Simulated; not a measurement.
# HfC: response to strain, displacements and fields, part 2 of 2

This session takes HfC and sets out to tighten the relaxation for response calculations, get the zone-centre modes and compute the elastic constants.

DFT LDA, scalar-relativistic, plane waves, PAW. The steps go on from the part before.

## Step 4: Strained cells: the elastic tensor

File input.yaml:

```yaml
crystal:
  lattice:
    - [0.0, 2.2864679761, 2.2864679761]
    - [2.2864679761, 0.0, 2.2864679761]
    - [2.2864679761, 2.2864679761, 0.0]
  atoms:
    - { symbol: Hf, position: [0.5, 0.5, 0.5] }
    - { symbol: C, position: [0.0, 0.0, 0.0] }
basis:
  ecutwfc: 420
kpoints:
  mp_grid: { grid: [16, 16, 16] }
hamiltonian:
  xc: lda
scf:
  occupations: { method: fermi_dirac, width: 0.15 }
output:
  forces: true
  stress: true
  eigenvalues: true
elastic:
  mode: relaxed_ion
  amplitude: 0.005
```

Launch:

```sh
$ dft run input.yaml --threads 1 --pin off --max-ram 2560MiB --backend cpu --events-out ev --progress --plain --runs-dir out
```

What it wrote:

```text
Warning: RAYON_NUM_THREADS=1 ignored (pool sized by the plan → 1); use --threads N
band count auto-derived: 20 (N_el = 30.0; filled up to band 15; 19 by the electrons, moments and atoms)
Engine: dft, aarch64-unknown-linux-gnu
Pseudopotentials: kind: paw
Pseudopotential: Hf, paw, valence charge 26, recommended cutoff 420 eV (normal), Hf.paw
Pseudopotential: C, paw, valence charge 4, recommended cutoff 420 eV (normal), C.paw
Functional definition: SPW92
  exchange = slater_x
  correlation = pw_c
Crystal: 2 atoms, lattice volume = 23.907 Å³
Basis set: ecut = 420 eV, 459 PW (Γ)
Bands: 20, of which v1, the nominal top of the filled ones, is band 15 counted from 1 (14 counted from 0)
Symmetry: 48 space group operations
Space group: Fm-3m (ITA 225), of the structure as read, at distance tolerance 2.9e-5 Å
k-points: 145 of 4096
Non-local potential: Hf, projectors of the file, l = 0: 3, l = 1: 2, l = 2: 2, l = 3: 3
Non-local potential: C, projectors of the file, l = 0: 2, l = 1: 2, l = 2: 1
PAW form: soft (Blöchl's): semilocal exchange-correlation on the pseudo side does not see the compensation charge
PAW frozen core: Hf, regenerated for the run's functional, and the local potential with it (the file was generated under x = pbe(κ = 0.804, μ = 0.2195149727645171), c = pbe(β = 0.06672455060314922))
PAW frozen core: C, regenerated for the run's functional, and the local potential with it (the file was generated under x = pbe(κ = 0.804, μ = 0.2195149727645171), c = pbe(β = 0.06672455060314922))
PAW one-centre angular grid: Hf, 590 points (default); XC on 64 Gauss nodes
PAW one-centre angular grid: C, 110 points (default); XC on 64 Gauss nodes
Initial density: superposition of atomic densities (neutral atoms: chi_scale 0, normalization atom), corrected by the library's trained network
Initial wavefunctions: pseudopotential atomic-orbital guess
Functional: x = slater, c = lda
SCF iter   1: F=—  HF=-15721.893790 eV  |F-HF|=—  |Δ(HF+E_count)|=         —  Δρ=8.54e-3  dr2=2.08e-2  ethr=1.77e-3  ⟨swp⟩=4.8  Hψ=11957  notcnv=0
preconditioner: auto → Kerker (q_TF=auto, 2.834 Å⁻¹)  [metal: Δε(μ)=0.046 eV  Ē_g=19.106 eV  σ=0.150 eV  W_gap=0.08  n_scr=14 (ndim 8)  ℏωp=40.2 eV  f_vac=0.000  D(μ)=0.31/eV (n_scr^D=0)]
SCF iter   2: F=—  HF=-15721.889131 eV  |F-HF|=—  |Δ(HF+E_count)|=   4.66e-3  Δρ=3.73e-3  dr2=2.46e-3  ethr=6.93e-5  ⟨swp⟩=1.0  Hψ=4065  notcnv=0
SCF iter   3: F=—  HF=-15721.888703 eV  |F-HF|=—  |Δ(HF+E_count)|=   4.28e-4  Δρ=1.50e-3  dr2=3.34e-4  ethr=8.21e-6  ⟨swp⟩=2.0  Hψ=4342  notcnv=0
SCF iter   4: F=—  HF=-15721.888507 eV  |F-HF|=—  |Δ(HF+E_count)|=   1.96e-4  Δρ=8.79e-4  dr2=7.95e-5  ethr=1.11e-6  ⟨swp⟩=2.2  Hψ=4737  notcnv=0
SCF iter   5: F=—  HF=-15721.888497 eV  |F-HF|=—  |Δ(HF+E_count)|=   9.75e-6  Δρ=1.39e-4  dr2=1.83e-6  ethr=2.65e-7  ⟨swp⟩=2.1  Hψ=5027  notcnv=0
SCF iter   6: F=—  HF=-15721.888497 eV  |F-HF|=—  |Δ(HF+E_count)|=   2.93e-8  Δρ=3.48e-5  dr2=2.01e-7  ethr=6.09e-9  ⟨swp⟩=3.5  Hψ=6001  notcnv=0
SCF iter   7: F=—  HF=-15721.888497 eV  |F-HF|=—  |Δ(HF+E_count)|=   4.73e-7  Δρ=1.39e-5  dr2=3.36e-8  ethr=6.71e-10  ⟨swp⟩=3.0  Hψ=5731  notcnv=0
SCF iter   8: F=—  HF=-15721.888496 eV  |F-HF|=—  |Δ(HF+E_count)|=   3.75e-8  Δρ=4.45e-6  dr2=3.39e-9  ethr=1.12e-10  ⟨swp⟩=2.3  Hψ=5252  notcnv=0
SCF iter   9: F=—  HF=-15721.888496 eV  |F-HF|=—  |Δ(HF+E_count)|=   5.12e-9  Δρ=2.56e-7  dr2=1.51e-11  ethr=1.13e-11  ⟨swp⟩=2.5  Hψ=5214  notcnv=0
SCF iter  10: F=—  HF=-15721.888496 eV  |F-HF|=—  |Δ(HF+E_count)|=  3.64e-11  Δρ=5.51e-8  dr2=5.13e-13  ethr=5.04e-14 (applied; sched 1.00e-12)  ⟨swp⟩=3.0  Hψ=5964  notcnv=0  defer=10
[... 1 line left out ...]
SCF 1 converged in 11 iterations: F = -15721.888496 eV  dr2 = 9.57e-15
Crystal: 2 atoms, lattice volume = 23.668 Å³
Symmetry: 16 space group operations
k-points: 349 of 4096
Initial density: handed on by an earlier stage of this run
Initial wavefunctions: those handed on with the density
[... 2 lines left out ...]
preconditioner: auto → Kerker (q_TF=auto, 2.838 Å⁻¹)  [metal: Δε(μ)=0.024 eV  Ē_g=19.104 eV  σ=0.150 eV  W_gap=0.04  n_scr=14 (ndim 8)  ℏωp=40.4 eV  f_vac=0.000  D(μ)=0.30/eV (n_scr^D=0)]
[... 9 lines left out ...]
SCF 2 converged in 10 iterations: F = -15721.884083 eV  dr2 = 8.34e-14
Crystal: 2 atoms, lattice volume = 24.146 Å³
Basis set: ecut = 420 eV, 475 PW (Γ)
[... 2 lines left out ...]
preconditioner: auto → Kerker (q_TF=auto, 2.829 Å⁻¹)  [metal: Δε(μ)=0.023 eV  Ē_g=19.028 eV  σ=0.150 eV  W_gap=0.04  n_scr=14 (ndim 8)  ℏωp=40.0 eV  f_vac=0.000  D(μ)=0.30/eV (n_scr^D=0)]
[... 8 lines left out ...]
SCF 3 converged in 9 iterations: F = -15721.884380 eV  dr2 = 1.18e-15
Crystal: 2 atoms, lattice volume = 24.027 Å³
[... 1 line left out ...]
preconditioner: auto → Kerker (q_TF=auto, 2.831 Å⁻¹)  [metal: Δε(μ)=0.004 eV  Ē_g=19.050 eV  σ=0.150 eV  W_gap=0.01  n_scr=14 (ndim 8)  ℏωp=40.1 eV  f_vac=0.000  D(μ)=0.30/eV (n_scr^D=0)]
[... 4 lines left out ...]
SCF 4 converged in 5 iterations: F = -15721.887437 eV  dr2 = 1.13e-14
Crystal: 2 atoms, lattice volume = 23.787 Å³
[... 1 line left out ...]
preconditioner: auto → Kerker (q_TF=auto, 2.836 Å⁻¹)  [metal: Δε(μ)=0.013 eV  Ē_g=19.092 eV  σ=0.150 eV  W_gap=0.02  n_scr=14 (ndim 8)  ℏωp=40.3 eV  f_vac=0.000  D(μ)=0.30/eV (n_scr^D=0)]
[... 4 lines left out ...]
SCF 5 converged in 5 iterations: F = -15721.887395 eV  dr2 = 4.40e-14
Crystal: 2 atoms, lattice volume = 23.906 Å³
Symmetry: 8 space group operations
k-points: 621 of 4096
[... 2 lines left out ...]
preconditioner: auto → Kerker (q_TF=auto, 2.834 Å⁻¹)  [metal: Δε(μ)=0.006 eV  Ē_g=19.070 eV  σ=0.150 eV  W_gap=0.01  n_scr=14 (ndim 8)  ℏωp=40.2 eV  f_vac=0.000  D(μ)=0.30/eV (n_scr^D=0)]
[... 8 lines left out ...]
SCF 6 converged in 9 iterations: F = -15721.887141 eV  dr2 = 2.71e-15
[... 2 lines left out ...]
preconditioner: auto → Kerker (q_TF=auto, 2.834 Å⁻¹)  [metal: Δε(μ)=0.007 eV  Ē_g=19.070 eV  σ=0.150 eV  W_gap=0.01  n_scr=14 (ndim 8)  ℏωp=40.2 eV  f_vac=0.000  D(μ)=0.30/eV (n_scr^D=0)]
[... 6 lines left out ...]
SCF 7 converged in 7 iterations: F = -15721.887141 eV  dr2 = 4.64e-14
SCF iter   1: F=—  HF=-15721.888144 eV  |F-HF|=—  |Δ(HF+E_count)|=         —  Δρ=1.52e-6  dr2=8.10e-11  ethr=1.00e-12  ⟨swp⟩=9.8  Hψ=90455  notcnv=0  defer=16
preconditioner: auto → Kerker (q_TF=auto, 2.834 Å⁻¹)  [metal: Δε(μ)=0.011 eV  Ē_g=19.070 eV  σ=0.150 eV  W_gap=0.02  n_scr=14 (ndim 8)  ℏωp=40.2 eV  f_vac=0.000  D(μ)=0.30/eV (n_scr^D=0)]
SCF iter   2: F=—  HF=-15721.888144 eV  |F-HF|=—  |Δ(HF+E_count)|=  4.73e-11  Δρ=8.05e-7  dr2=2.13e-11  ethr=2.70e-13 (applied; sched 1.00e-12)  ⟨swp⟩=2.3  Hψ=25261  notcnv=0  defer=37
SCF iter   3: F=—  HF=-15721.888144 eV  |F-HF|=—  |Δ(HF+E_count)|=  1.46e-11  Δρ=4.00e-7  dr2=5.21e-12  ethr=7.11e-14 (applied; sched 1.00e-12)  ⟨swp⟩=2.1  Hψ=17251  notcnv=0  defer=38
SCF iter   4: F=—  HF=-15721.888144 eV  |F-HF|=—  |Δ(HF+E_count)|=  7.28e-12  Δρ=2.85e-8  dr2=1.53e-13  ethr=1.74e-14 (applied; sched 1.00e-12)  ⟨swp⟩=2.0  Hψ=18845  notcnv=0  defer=38
SCF iter   5: F=-15721.888144 eV  HF=-15721.888144 eV  |F-HF|=1.82e-12  |Δ(HF+E_count)|=  3.64e-12  Δρ=9.83e-9  dr2=2.42e-14  ethr=1.00e-12  ⟨swp⟩=5.0  Hψ=46257  notcnv=0
SCF 8 converged in 5 iterations: F = -15721.888144 eV  dr2 = 2.42e-14
SCF iter   1: F=—  HF=-15721.888144 eV  |F-HF|=—  |Δ(HF+E_count)|=         —  Δρ=1.52e-6  dr2=8.10e-11  ethr=1.00e-12  ⟨swp⟩=10.0  Hψ=93362  notcnv=0  defer=16
SCF iter   2: F=—  HF=-15721.888144 eV  |F-HF|=—  |Δ(HF+E_count)|=  4.37e-11  Δρ=8.05e-7  dr2=2.12e-11  ethr=2.70e-13 (applied; sched 1.00e-12)  ⟨swp⟩=2.3  Hψ=24544  notcnv=0  defer=37
SCF iter   3: F=—  HF=-15721.888144 eV  |F-HF|=—  |Δ(HF+E_count)|=  2.36e-11  Δρ=3.98e-7  dr2=5.14e-12  ethr=7.07e-14 (applied; sched 1.00e-12)  ⟨swp⟩=2.0  Hψ=17158  notcnv=0  defer=38
SCF iter   4: F=—  HF=-15721.888144 eV  |F-HF|=—  |Δ(HF+E_count)|=  1.82e-12  Δρ=2.85e-8  dr2=1.51e-13  ethr=1.71e-14 (applied; sched 1.00e-12)  ⟨swp⟩=2.0  Hψ=18916  notcnv=0  defer=38
SCF iter   5: F=-15721.888144 eV  HF=-15721.888144 eV  |F-HF|=0.00e0  |Δ(HF+E_count)|=  3.64e-12  Δρ=9.70e-9  dr2=2.38e-14  ethr=1.00e-12  ⟨swp⟩=5.0  Hψ=46604  notcnv=0
SCF 9 converged in 5 iterations: F = -15721.888144 eV  dr2 = 2.38e-14
SCF converged after 11 iterations
Free energy (F): -15721.888496 eV
Harris-Foulkes:  -15721.888496 eV  (|F-HF|=3.64e-12)
Internal energy: -15721.865747 eV  (E = F + TS)
E sigma→0 (E₀):  -15721.877122 eV
Entropy (-TS):   -0.022749 eV (-11.375 meV/atom)
Fermi energy:    20.904959 eV
--- Per-component energies (eV) ---
  E_band       = 138.511231
  E_kinetic    = 515.433216
  E_local      = -4866.924152  (includes V_loc(G=0)·N_el)
  E_nonlocal   = -1203.839337
  E_hartree    = 2308.495729
  E_xc         = -347.241594
  E_vxc        = -328.520728  (∫ρ·V_xc dr)
  E_paw        = -6778.168649  (= ΣΔE_a)
  E_vpaw       = 1405.370770  (= ΣTr[D̂ρ^β])
  E_aug_tail   = 0.000007  (compensation charges beyond the density's cutoff)
  E_ewald      = -5352.141041
  E_core_change = 2.520075  (= ΣΔE_core)
  E_smearing   = -0.022749  (= −TS)
  E_closure    = 0.000000  (closes the sum)
  Σ components = -15721.888496   (vs F -15721.888496, Δ=0.00e0)
--- Forces (eV/Å), atoms counted from 1 ---
  atom   1  Hf     0.00000000    -0.00000000     0.00000000
  atom   2  C     -0.00000000    -0.00000000    -0.00000000
  max |Σ_I F_I| component: 5.11e-29 eV/Å
--- Stress (GPa, compression-positive) ---
       -0.000060      -0.000000       0.000000
       -0.000000      -0.000060      -0.000000
        0.000000       0.000000      -0.000060
  P = ⅓ Tr σ = -0.0001 GPa (-0.001 kbar)
--- Band table (eV; the first three rows and the last of 145) ---
  k-point 0: bands = ["-40.0072", "-8.4525", "-8.4525", "-8.4525", "8.4536", "9.9857", "9.9895", "9.9895", "9.9895", "10.0892", "10.0892", "10.0892", "22.0011", "22.0011", "22.0011", "22.1767", "22.1767", "22.1767", "24.3356", "24.3356"]
  k-point 1: bands = ["-40.0053", "-8.4863", "-8.4557", "-8.4557", "8.5588", "9.9874", "9.9911", "9.9922", "9.9922", "10.0866", "10.0866", "10.0893", "21.1550", "21.4125", "21.4125", "22.4348", "22.4348", "22.7855", "24.8779", "24.8779"]
  k-point 2: bands = ["-39.9996", "-8.5811", "-8.4646", "-8.4646", "8.8618", "9.9917", "10.0000", "10.0000", "10.0000", "10.0794", "10.0794", "10.0896", "20.0796", "20.5573", "20.5573", "22.7826", "22.7826", "23.2508", "26.0135", "26.0135"]
  k-point 144: bands = ["-39.9378", "-8.9560", "-8.9560", "-8.7489", "9.9610", "10.0197", "10.0278", "10.0278", "10.0555", "10.0573", "10.0573", "11.3499", "17.7855", "18.1530", "18.1530", "24.6476", "24.6476", "27.8965", "28.3230", "29.6998"]
--- Elastic constants: 2 strain directions × 4 members + reference (group order 48) ---
  dense FFT box of the reference and of every strained cell: 24×24×24
  strains applied: 11, 23; error gains: componentwise 1.00 (the most a stress slope's error grows in a printed constant), spectral 1.73 (1 for all six strains in a standard setting)
  C = ∂σ_k/∂η_j (tension-positive GPa; Voigt order 11 22 33 23 13 12):
       568.613    107.617    107.617      0.000     -0.000      0.000
       107.617    568.613    107.617      0.000      0.000     -0.000
       107.617    107.617    568.613      0.000     -0.000      0.000
         0.000     -0.000     -0.000    178.669      0.000      0.000
        -0.000      0.000      0.000      0.000    178.669      0.000
         0.000     -0.000      0.000     -0.000      0.000    178.669
  reference stress σ⁰ (GPa):      0.000      0.000      0.000      0.000     -0.000      0.000
  C* (energy form; C + prestress term) asymmetry max|C*_kj − C*_jk| = 5.684e-14 GPa — a small one proves nothing (zero by symmetry where the batch's group is 432, −43m or m−3m); a large one is finite-difference/SCF noise where every solve meets its electron count
  moduli (Voigt/Reuss/Hill, GPa): K = 261.28/261.28/261.28   G = 199.40/196.33/197.86   E = 473.95   ν = 0.198
  mechanically stable: yes (min eigenvalue of sym C = 178.67 GPa)
  strain η (Voigt 11):  stress-route row diagonal C_11 = 568.61 GPa, energy-path curvature d²(F+E_count+ΔE)/dδ²/Ω₀ = 568.49 GPa
    cells at ±δ against ±2δ: C11 568.80 and 569.35 GPa, apart by 0.10 % of the column's largest entry
         δ    σ_11 (GPa)             F (eV)   n_scf  n_hpsi   n_pw
    -1.000e-2      -5.9924      -15721.8840826      10  163458    479   relax 0 steps, max|allowed force component| 1.27e-29 eV/Å
    -5.000e-3      -2.9187      -15721.8873954       5  125307    487   relax 0 steps, max|allowed force component| 9.86e-32 eV/Å
     5.000e-3       2.7692      -15721.8874368       5  122529    491   relax 0 steps, max|allowed force component| 1.29e-28 eV/Å
     1.000e-2       5.3945      -15721.8843802       9  165912    495   relax 0 steps, max|allowed force component| 1.85e-29 eV/Å
  strain η (Voigt 23):  stress-route row diagonal C_44 = 178.67 GPa, energy-path curvature d²(F+E_count+ΔE)/dδ²/Ω₀ = 178.57 GPa
    cells at ±δ against ±2δ: C44 178.67 and 178.67 GPa, apart by 0.00 % of the column's largest entry
         δ    σ_23 (GPa)             F (eV)   n_scf  n_hpsi   n_pw
    -1.000e-2      -1.7867      -15721.8871408       9  254231    486   relax 0 steps, max|allowed force component| 1.23e-28 eV/Å
    -5.000e-3      -0.8933      -15721.8881440       5  212752    487   relax 0 steps, max|allowed force component| 5.21e-29 eV/Å
     5.000e-3       0.8933      -15721.8881440       5  210225    487   relax 0 steps, max|allowed force component| 3.31e-29 eV/Å
     1.000e-2       1.7867      -15721.8871408       7  236693    486   relax 0 steps, max|allowed force component| 5.05e-29 eV/Å
```

Wall time 88 s (1 thread of Arm Neoverse V2, shared host); peak memory 0.54 GiB.

Derived from the tensor and the density, 13.232 g/cm³, with v_l = √((B+4G/3)/ρ), v_t = √(G/ρ), v_m = [(2/v_t³+1/v_l³)/3]^(−1/3) and Θ = (ħ/k_B)·v_m·(6π²n/V)^(1/3):

| quantity | value |
| --- | --- |
| bulk modulus B | 261.3 GPa |
| shear modulus G | 197.9 GPa |
| B/G | 1.32 |
| universal anisotropy index | 0.08 |
| sound speeds v_l, v_t | 6300, 3867 m/s |
| Debye temperature Θ | 556 K |

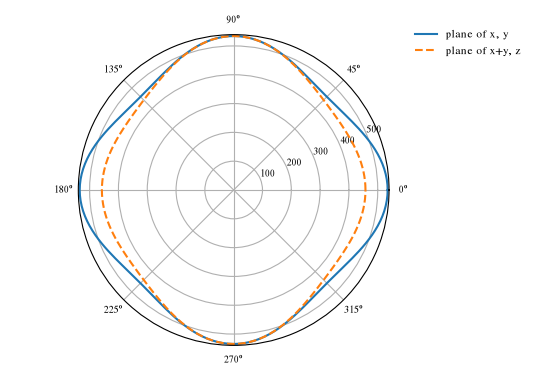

Young's modulus (GPa, as the radius) by direction in planes through the Cartesian axes; the angle runs from the first direction named to the second, and planes that repeat another are left out.

## Step 5: What came out

What follows sums up all 2 parts.

| quantity | value |
| --- | --- |
| optical modes at Γ | 464 cm⁻¹ |
| C11, C12, C44 (relaxed-ion) | 569, 108, 179 GPa |
| B, G, E (Hill) (relaxed-ion) | 261, 198, 474 GPa |
| Poisson ratio (relaxed-ion) | 0.20 |
| Debye temperature | 556 K |

**Reading.** All optical modes at Γ are real, so no distortion that keeps the cell lowers the energy to second order; that says nothing of other wave vectors. It is stable against strain: the least eigenvalue of C is 179 GPa. B/G = 1.32 lies under 1.75, which by Pugh's rule of thumb suggests brittle behaviour; Young's modulus ranges from about 437 to 534 GPa with direction. The runs treat Hf without spin-orbit coupling. In a metal such response values depend on mesh and smearing, which were not converged here. Measured lattice constant a of HfC: 4.641 Å (a printed reference work, monograph). This calculation gives 4.573 Å (-1.5 %). That is the cell relaxed with LDA. The calculation is for a static lattice.
